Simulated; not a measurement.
# PbO2: one candidate structure, part 3 of 4

Aim: relax PbO2 from this start, structure reported for this formula (P4_2/mnm, No. 136), and see where it ends.

DFT PBE, scalar-relativistic, plane waves, PAW. The steps go on from the part before.

**4. The relaxation**

File input.yaml:

```yaml
crystal:
  lattice:
    - [5.0746786664, 0.0, 0.0]
    - [0.0, 5.0746786664, 0.0]
    - [0.0, 0.0, 3.4457293656]
  atoms:
    - { symbol: Pb, position: [0.0, 0.0, 0.0] }
    - { symbol: Pb, position: [0.5, 0.5, 0.5] }
    - { symbol: O, position: [0.30797738, 0.30797738, 0.0] }
    - { symbol: O, position: [0.19202262, 0.80797738, 0.5] }
    - { symbol: O, position: [0.69202262, 0.69202262, 0.0] }
    - { symbol: O, position: [0.80797738, 0.19202262, 0.5] }
basis:
  ecutwfc: 420
kpoints:
  mp_grid: { grid: [8, 8, 10] }
hamiltonian:
  xc: pbe
scf:
  occupations: { method: gaussian, width: 0.01 }
output:
  forces: true
  stress: true
  eigenvalues: true
  write_density: true
  write_potential: true
  elf: true
  volumetric_format: npy
relax:
  adjacent_minimum: "off"
  f_tol: 0.01
  max_steps: 80
  cell: { stress_tol: 0.05 }
```

Run with:

```
> dft run input.yaml --threads 1 --pin off --max-ram 2560MiB --backend cpu --events-out ev --progress --plain --runs-dir out
```

The log of the run:

```text
Warning: RAYON_NUM_THREADS=1 ignored (pool sized by the plan → 1); use --threads N
Engine: dft, x86_64-unknown-linux-gnu
Pseudopotentials: kind: paw
Pseudopotential: Pb, paw, valence charge 14, recommended cutoff 420 eV (normal), Pb.paw
Pseudopotential: O, paw, valence charge 6, recommended cutoff 420 eV (normal), O.paw
Functional definition: PBE
  parameter kappa = 0.804
  parameter beta = 0.06672455060314922
  exchange = pbe_x(kappa = kappa, mu = beta*pi^2/3)
  correlation = pbe_c(beta = beta)
Crystal: 6 atoms, lattice volume = 88.736 Å³
Basis set: ecut = 420 eV, 1743 PW (Γ), exchange–correlation on 72×72×48 points (8 copies of the dense FFT grid, shifted against one another)
Bands: 32, of which v1, the nominal top of the filled ones, is band 26 counted from 1 (25 counted from 0)
Symmetry: 16 space group operations
Space group: P42/mnm (ITA 136), of the structure as read, at distance tolerance 4.5e-5 Å
k-points: 90 of 640
Non-local potential: Pb, projectors of the file, l = 0: 2, l = 1: 2, l = 2: 2, l = 3: 2
Non-local potential: O, projectors of the file, l = 0: 2, l = 1: 2, l = 2: 1
PAW form: soft (Blöchl's): semilocal exchange-correlation on the pseudo side does not see the compensation charge
PAW one-centre angular grid: Pb, 590 points (default); XC on 64 Gauss nodes
PAW one-centre angular grid: O, 110 points (default); XC on 64 Gauss nodes
Initial density: superposition of atomic densities (neutral atoms: chi_scale 0, normalization atom), corrected by the library's trained network
Initial wavefunctions: pseudopotential atomic-orbital guess
Functional: x = pbe(κ = 0.804, μ = 0.2195149727645171), c = pbe(β = 0.06672455060314922)
SCF iter   1: F=—  HF=-26077.456858 eV  |F-HF|=—  |Δ(HF+E_count)|=         —  Δρ=3.76e-3  dr2=9.12e-3  ethr=1.77e-3  ⟨swp⟩=6.9  Hψ=13175  notcnv=0
preconditioner: auto → Resta (q_TF=auto, 2.496 Å⁻¹)  ε∞=4.2  [insulator: Δε(μ)=0.029 eV  Ē_g=15.940 eV  σ=0.010 eV  W_gap=0.96  n_scr=22 (ndim 8)  ℏωp=28.4 eV  f_vac=0.067  D(μ)=0.23/eV (n_scr^D=0)  ε∞_Penn≈4.2]
SCF iter   2: F=—  HF=-26077.457305 eV  |F-HF|=—  |Δ(HF+E_count)|=   4.47e-4  Δρ=1.60e-3  dr2=1.19e-3  ethr=1.75e-5  ⟨swp⟩=3.0  Hψ=6730  notcnv=0  defer=154
SCF iter   3: F=—  HF=-26077.457589 eV  |F-HF|=—  |Δ(HF+E_count)|=   2.84e-4  Δρ=7.66e-4  dr2=4.50e-4  ethr=2.28e-6  ⟨swp⟩=2.4  Hψ=4061  notcnv=0  defer=154
SCF iter   4: F=—  HF=-26077.457827 eV  |F-HF|=—  |Δ(HF+E_count)|=   2.39e-4  Δρ=1.33e-4  dr2=1.78e-5  ethr=8.66e-7  ⟨swp⟩=2.0  Hψ=4430  notcnv=0  defer=154
SCF iter   5: F=—  HF=-26077.457620 eV  |F-HF|=—  |Δ(HF+E_count)|=   2.08e-4  Δρ=3.08e-5  dr2=8.48e-7  ethr=3.42e-8  ⟨swp⟩=2.4  Hψ=4602  notcnv=0  defer=154
SCF iter   6: F=-26077.457621 eV  HF=-26077.457621 eV  |F-HF|=3.54e-8  |Δ(HF+E_count)|=   1.21e-6  Δρ=5.92e-6  dr2=4.02e-8  ethr=1.92e-10  ⟨swp⟩=16.0  Hψ=25508  notcnv=0
SCF 1 converged in 6 iterations: F = -26077.457621 eV  dr2 = 4.02e-8
  Residual-converged pass: ⟨swp⟩=1.1  Hψ=3245  notcnv=0  max |occ|·‖R‖ = 7.1e-9 eV (tolerance 1.0e-8 eV)  dr2=4.02e-8  dr2_onsite=4.60e-9  max |Δocc| = 2.0e-10
relax step   1: F+E_penalty+E_count = -26077.45762090 eV  Δ(F+E_penalty+E_count) = +0.000e0 eV  max|allowed force component| = 1.195e-6 eV/Å  Δτ_max = 0.0000 Å  P = +0.131 GPa  Ω = 88.736 Å³  (6 SCF iters, dr2 threshold 1.00e-7 eV, accepted)
Crystal: 6 atoms, lattice volume = 88.858 Å³
Basis set: ecut = 420 eV, 1747 PW (Γ), exchange–correlation on 72×72×48 points (8 copies of the dense FFT grid, shifted against one another)
Initial density: handed on by an earlier stage of this run
Initial wavefunctions: those handed on with the density
iter 1 solved again at ethr=1.05e-7 eV; its pass at ethr=3.10e-3 eV (dr2=5.46e-5 eV) is discarded
SCF iter   1: F=—  HF=-26077.457453 eV  |F-HF|=—  |Δ(HF+E_count)|=         —  Δρ=2.79e-4  dr2=3.90e-5  ethr=1.05e-7  ⟨swp⟩=3.0  Hψ=17021  notcnv=0
preconditioner: auto → LDOS  [insulator: Δε(μ)=0.017 eV  Ē_g=15.934 eV  σ=0.010 eV  W_gap=0.78  n_scr=22 (ndim 8)  ℏωp=28.4 eV  f_vac=0.062  D(μ)=0.86/eV (n_scr^D=4)  ε∞_Penn≈4.2  β→1.0]
SCF iter   2: F=—  HF=-26077.457220 eV  |F-HF|=—  |Δ(HF+E_count)|=   2.33e-4  Δρ=1.89e-4  dr2=2.20e-5  ethr=7.50e-8  ⟨swp⟩=2.0  Hψ=5221  notcnv=0
SCF iter   3: F=—  HF=-26077.457214 eV  |F-HF|=—  |Δ(HF+E_count)|=   6.39e-6  Δρ=3.54e-5  dr2=8.71e-7  ethr=4.23e-8  ⟨swp⟩=2.1  Hψ=4620  notcnv=0
SCF iter   4: F=-26077.457214 eV  HF=-26077.457214 eV  |F-HF|=1.33e-8  |Δ(HF+E_count)|=   1.75e-7  Δρ=5.88e-6  dr2=2.31e-8  ethr=1.59e-10  ⟨swp⟩=9.4  Hψ=23182  notcnv=0
SCF 2 converged in 4 iterations: F = -26077.457214 eV  dr2 = 2.31e-8
relax step   2: F+E_penalty+E_count = -26077.45721351 eV  Δ(F+E_penalty+E_count) = +4.074e-4 eV  max|allowed force component| = 1.152e-2 eV/Å  Δτ_max = 0.0010 Å  P = -0.012 GPa  Ω = 88.858 Å³  energy of the carried Pulay correction = -4.795e-4 eV  (4 SCF iters, dr2 threshold 8.28e-8 eV, accepted)
Crystal: 6 atoms, lattice volume = 88.866 Å³
iter 1 solved again at ethr=1.09e-8 eV; its pass at ethr=3.10e-3 eV (dr2=5.64e-6 eV) is discarded
SCF iter   1: F=—  HF=-26077.457455 eV  |F-HF|=—  |Δ(HF+E_count)|=         —  Δρ=1.37e-4  dr2=5.41e-6  ethr=1.09e-8  ⟨swp⟩=3.0  Hψ=15992  notcnv=0
preconditioner: auto → LDOS  [insulator: Δε(μ)=0.018 eV  Ē_g=15.934 eV  σ=0.010 eV  W_gap=0.80  n_scr=22 (ndim 8)  ℏωp=28.4 eV  f_vac=0.062  D(μ)=0.81/eV (n_scr^D=4)  ε∞_Penn≈4.2  β→1.0]
SCF iter   2: F=—  HF=-26077.457224 eV  |F-HF|=—  |Δ(HF+E_count)|=   2.31e-4  Δρ=3.68e-5  dr2=9.03e-7  ethr=1.04e-8  ⟨swp⟩=2.0  Hψ=5161  notcnv=0
SCF iter   3: F=—  HF=-26077.457224 eV  |F-HF|=—  |Δ(HF+E_count)|=   3.77e-7  Δρ=8.68e-6  dr2=4.71e-8  ethr=1.74e-9  ⟨swp⟩=2.0  Hψ=4575  notcnv=0
SCF iter   4: F=-26077.457224 eV  HF=-26077.457224 eV  |F-HF|=5.48e-9  |Δ(HF+E_count)|=   1.37e-8  Δρ=2.99e-6  dr2=6.29e-9  ethr=1.59e-11  ⟨swp⟩=10.7  Hψ=20791  notcnv=0
SCF 3 converged in 4 iterations: F = -26077.457224 eV  dr2 = 6.29e-9
relax step   3: F+E_penalty+E_count = -26077.45722395 eV  Δ(F+E_penalty+E_count) = -1.045e-5 eV  max|allowed force component| = 3.865e-3 eV/Å  Δτ_max = 0.0008 Å  P = -0.017 GPa  Ω = 88.866 Å³  energy of the carried Pulay correction = -5.011e-4 eV  (4 SCF iters, dr2 threshold 8.29e-9 eV, accepted)
Crystal: 6 atoms, lattice volume = 88.859 Å³
iter 1 solved again at ethr=8.18e-9 eV; its pass at ethr=3.10e-3 eV (dr2=4.26e-6 eV) is discarded
SCF iter   1: F=—  HF=-26077.457473 eV  |F-HF|=—  |Δ(HF+E_count)|=         —  Δρ=9.98e-5  dr2=4.02e-6  ethr=8.18e-9  ⟨swp⟩=3.0  Hψ=16398  notcnv=0
preconditioner: auto → Resta (q_TF=auto, 2.495 Å⁻¹)  ε∞=4.2  [insulator: Δε(μ)=0.020 eV  Ē_g=15.936 eV  σ=0.010 eV  W_gap=0.84  n_scr=22 (ndim 8)  ℏωp=28.4 eV  f_vac=0.062  D(μ)=0.68/eV (n_scr^D=0)  ε∞_Penn≈4.2]
SCF iter   2: F=—  HF=-26077.457242 eV  |F-HF|=—  |Δ(HF+E_count)|=   2.30e-4  Δρ=4.72e-5  dr2=7.23e-7  ethr=7.73e-9  ⟨swp⟩=2.0  Hψ=3812  notcnv=0
SCF iter   3: F=—  HF=-26077.457242 eV  |F-HF|=—  |Δ(HF+E_count)|=   5.87e-8  Δρ=1.99e-5  dr2=1.71e-7  ethr=1.39e-9  ⟨swp⟩=2.7  Hψ=4899  notcnv=0
SCF iter   4: F=-26077.457242 eV  HF=-26077.457242 eV  |F-HF|=6.11e-10  |Δ(HF+E_count)|=   1.69e-8  Δρ=2.16e-6  dr2=3.18e-9  ethr=1.30e-11  ⟨swp⟩=9.0  Hψ=21869  notcnv=0
SCF 4 converged in 4 iterations: F = -26077.457242 eV  dr2 = 3.18e-9
relax step   4: F+E_penalty+E_count = -26077.45724242 eV  Δ(F+E_penalty+E_count) = -1.847e-5 eV  max|allowed force component| = 2.550e-4 eV/Å  Δτ_max = 0.0004 Å  P = +0.015 GPa  Ω = 88.859 Å³  energy of the carried Pulay correction = -4.913e-4 eV  (4 SCF iters, dr2 threshold 6.78e-9 eV, accepted)
Initial wavefunctions: pseudopotential atomic-orbital guess (no wavefunctions were taken with the density)
iter 1 solved again at ethr=5.67e-8 eV; its pass at ethr=3.10e-3 eV (dr2=2.95e-5 eV) is discarded
SCF iter   1: F=—  HF=-26077.457904 eV  |F-HF|=—  |Δ(HF+E_count)|=         —  Δρ=1.95e-5  dr2=3.43e-8  ethr=5.67e-8  ⟨swp⟩=4.3  Hψ=22813  notcnv=0
SCF iter   2: F=—  HF=-26077.457676 eV  |F-HF|=—  |Δ(HF+E_count)|=   2.28e-4  Δρ=1.00e-5  dr2=1.01e-8  ethr=6.59e-11  ⟨swp⟩=3.2  Hψ=6228  notcnv=0
SCF iter   3: F=—  HF=-26077.457677 eV  |F-HF|=—  |Δ(HF+E_count)|=   6.69e-7  Δρ=2.24e-6  dr2=1.55e-9  ethr=1.95e-11  ⟨swp⟩=2.0  Hψ=3983  notcnv=0
SCF iter   4: F=—  HF=-26077.457677 eV  |F-HF|=—  |Δ(HF+E_count)|=   1.85e-8  Δρ=3.48e-7  dr2=9.17e-11  ethr=2.98e-12  ⟨swp⟩=2.1  Hψ=5125  notcnv=0
SCF iter   5: F=-26077.457677 eV  HF=-26077.457677 eV  |F-HF|=2.18e-11  |Δ(HF+E_count)|=  2.58e-10  Δρ=1.12e-7  dr2=1.73e-11  ethr=1.00e-12  ⟨swp⟩=8.1  Hψ=16289  notcnv=0
SCF 5 converged in 5 iterations: F = -26077.457677 eV  dr2 = 1.73e-11
relax step   5: F+E_penalty+E_count = -26077.45767704 eV  Δ(F+E_penalty+E_count) = -4.346e-4 eV  max|allowed force component| = 3.052e-4 eV/Å  Δτ_max = 0.0000 Å  P = +0.025 GPa  Ω = 88.859 Å³  stress off target by 2.64e-2 GPa  SCF on the basis re-selected at this cell (its energy is not comparable with the rows above)  (5 SCF iters)
basis re-selected at this cell: Δ(F+E_penalty+E_count) = -4.346e-4 eV, ΔP = +0.010 GPa vs the last step (what re-selecting the basis moved, of the pressure what is left beyond the Pulay correction that the steps carried, after the strain that the cell walked since its last selection, with what the two solves' SCF thresholds leave and, on support functions, any second-order correction that the steps lacked; it is no measure of the basis error at this ecutwfc). This SCF's stress stands 2.64e-2 GPa from its target on what of the cell is left free (relax.cell.stress_tol is 5.00e-2 GPa) and its largest allowed force component is 3.05e-4 eV/Å (relax.f_tol is 1.00e-2 eV/Å): within both
SCF converged after 5 iterations
Free energy (F): -26077.457677 eV
Harris-Foulkes:  -26077.457677 eV  (|F-HF|=2.18e-11)
Internal energy: -26077.457643 eV  (E = F + TS)
E sigma→0 (E₀):  -26077.457660 eV
Entropy (-TS):   -0.000034 eV (-0.006 meV/atom)
Fermi energy:    7.280235 eV
--- Per-component energies (eV) ---
  E_band       = -116.913492
  E_kinetic    = 1276.450550
  E_local      = -3525.095014  (includes V_loc(G=0)·N_el)
  E_nonlocal   = 903.238046
  E_hartree    = 1352.556821
  E_xc         = -725.698411
  E_vxc        = -628.762646  (∫ρ·V_xc dr)
  E_paw        = -21466.043942  (= ΣΔE_a)
  E_vpaw       = -847.867373  (= ΣTr[D̂ρ^β])
  E_aug_tail   = 0.009474  (compensation charges beyond the density's cutoff)
  E_ewald      = -3892.875166
  E_smearing   = -0.000034  (= −TS)
  E_closure    = 0.000000  (closes the sum)
  Σ components = -26077.457677   (vs F -26077.457677, Δ=0.00e0)
--- Forces (eV/Å), atoms counted from 1 ---
  atom   1  Pb     0.00000000     0.00000000    -0.00000000
  atom   2  Pb     0.00000000    -0.00000000     0.00000000
  atom   3  O      0.00030522     0.00030522    -0.00000000
  atom   4  O     -0.00030522     0.00030522    -0.00000000
  atom   5  O     -0.00030522    -0.00030522     0.00000000
  atom   6  O      0.00030522    -0.00030522     0.00000000
  max |Σ_I F_I| component: 7.81e-18 eV/Å
--- Stress (GPa, compression-positive) ---
        0.026417      -0.000000       0.000000
       -0.000000       0.026417       0.000000
        0.000000       0.000000       0.021946
  P = ⅓ Tr σ = 0.0249 GPa (0.249 kbar)
--- Band table (eV; the first three rows and the last of 90) ---
  k-point 0: bands = ["-10.6945", "-10.6557", "-9.0964", "-9.0964", "-8.2174", "-8.0637", "-8.0321", "-8.0321", "-7.8809", "-7.7951", "-7.7622", "-7.7352", "-7.7352", "-5.8149", "-0.6184", "4.1301", "4.1582", "4.1582", "4.9798", "5.3679", "5.5854", "6.5649", "6.6583", "6.6583", "6.7367", "6.7367", "7.3746", "11.1815", "13.0477", "13.0477", "16.8239", "16.9944"]
  k-point 1: bands = ["-10.6220", "-10.6030", "-9.3217", "-9.3217", "-8.2024", "-8.0397", "-7.8755", "-7.8166", "-7.8166", "-7.7915", "-7.7626", "-7.6859", "-7.6859", "-5.8845", "-0.6545", "4.0827", "4.0991", "4.2310", "4.2310", "5.4081", "5.8036", "6.3081", "6.3081", "6.8032", "6.8032", "7.1407", "7.3164", "11.2568", "13.4009", "13.4009", "16.0351", "17.7560"]
  k-point 2: bands = ["-10.4579", "-10.4253", "-9.6964", "-9.6964", "-8.1531", "-7.9749", "-7.8605", "-7.8014", "-7.8014", "-7.7796", "-7.7646", "-7.2176", "-7.2176", "-6.0987", "-0.7168", "2.8815", "4.0475", "4.4162", "4.4162", "5.5270", "5.6063", "5.6663", "5.6663", "6.7922", "6.7922", "7.1492", "8.2296", "11.3818", "14.2588", "14.2588", "15.3816", "17.7104"]
  k-point 89: bands = ["-10.3121", "-10.3121", "-9.9213", "-9.9213", "-7.8819", "-7.8819", "-7.7863", "-7.7863", "-7.7379", "-7.7379", "-7.3603", "-7.3603", "-6.2437", "-6.2437", "-0.3851", "-0.3851", "3.5426", "3.5426", "5.3645", "5.3645", "5.3848", "5.3848", "6.6604", "6.6604", "6.8032", "6.8032", "9.8396", "9.8396", "15.4109", "15.4109", "16.7171", "16.7171"]
--- Relaxed structure (4 steps of the walk, 4 accepted, 1 SCFs on fresh bases) ---
  F+E_penalty+E_count = -26077.45767704 eV   max|allowed force component| = 3.052e-4 eV/Å   (the final SCF, on the basis selected at the relaxed cell)
  cell:  # Å, volume = 88.8591 Å³
    - [5.0806925003500485, 2.739005849685412e-34, -1.0956259580409061e-34]
    - [3.0129064346539527e-34, 5.0806925003500485, -5.478011699370824e-34]
    - [-7.439348943079679e-35, -3.719594287338975e-34, 3.442360133732649]
  atoms:
    - { symbol: Pb, position: [2.136494236894501e-20, -1.4243294912629958e-20, 2.408940587352002e-35] }
    - { symbol: Pb, position: [0.5, 0.5, 0.5] }
    - { symbol: O, position: [0.3079988701568408, 0.3079988701568408, -6.630037393422994e-35] }
    - { symbol: O, position: [0.19200112984315923, 0.8079988701568409, 0.5] }
    - { symbol: O, position: [0.6920011298431592, 0.6920011298431592, 1.0552535060592621e-35] }
    - { symbol: O, position: [0.8079988701568409, 0.19200112984315923, 0.5] }
```

It took 64 s on 1 thread of Intel Xeon Platinum 8375C at 2.90GHz (Ice Lake), shared host; peak memory 0.54 GiB.

Relaxation path:

| step | E - E(step 1) (eV/cell) | largest force component (eV/Å) | pressure (GPa) | volume (Å³) |
| --- | --- | --- | --- | --- |
| 1 | 0.0000 | 0.0000 | 0.13 | 88.74 |
| 2 | 0.0004 | 0.0115 | -0.01 | 88.86 |
| 3 | 0.0004 | 0.0039 | -0.02 | 88.87 |
| 4 | 0.0004 | 0.0003 | 0.02 | 88.86 |
| 5 | -0.0001 | 0.0003 | 0.02 | 88.86 |

Step 1 is the start. Step 5 repeats the geometry before it on a plane-wave basis chosen anew for that cell, so its energy need not be comparable with the rows above.

|  | before | after | change |
| --- | --- | --- | --- |
| a (Å) | 5.075 | 5.081 | +0.1 % |
| b (Å) | 5.075 | 5.081 | +0.1 % |
| c (Å) | 3.446 | 3.442 | -0.1 % |
| volume (Å³/atom) | 14.79 | 14.81 | +0.1 % |
| shortest distance (Å) | 2.206 | 2.206 | 0.0 % |
| space group (0.01 Å) | P4_2/mnm | P4_2/mnm | same |

The run keeps the 16 symmetry operations of the start, so it could not have lowered the symmetry.

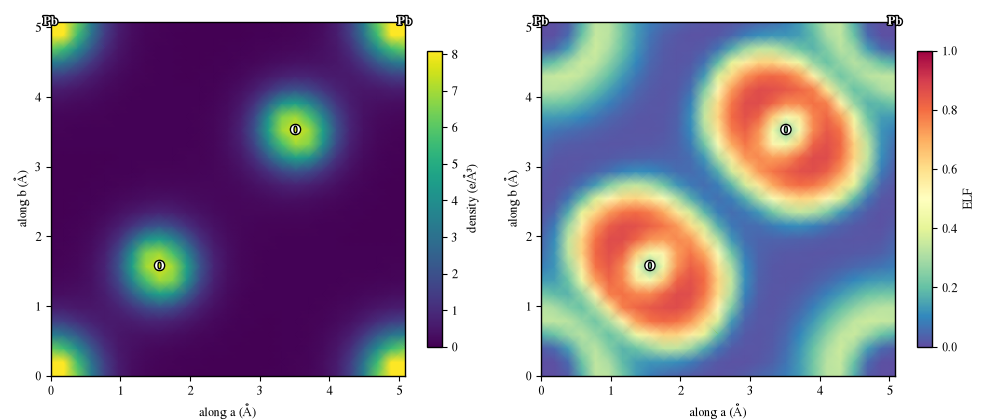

Density (left) and ELF (right) in a lattice plane of the grid's cell (edges 5.08 and 5.08 Å, at 0.000 of the third edge), which holds Pb and O. Only atoms in the plane are labelled; the density scale stops at 8.10 e/Å³. Both are smooth fields of the valence electrons: close to the nuclei they are not physical.

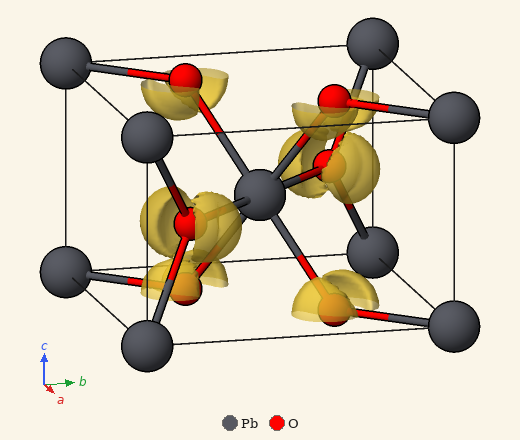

Surface of ELF = 0.81, drawn in one cell.

Maxima of ELF outside the ion cores: 0.87 beside O, off the lines to its neighbours, 0.6 Å from O.

(Part 3 of 4 ends here.)
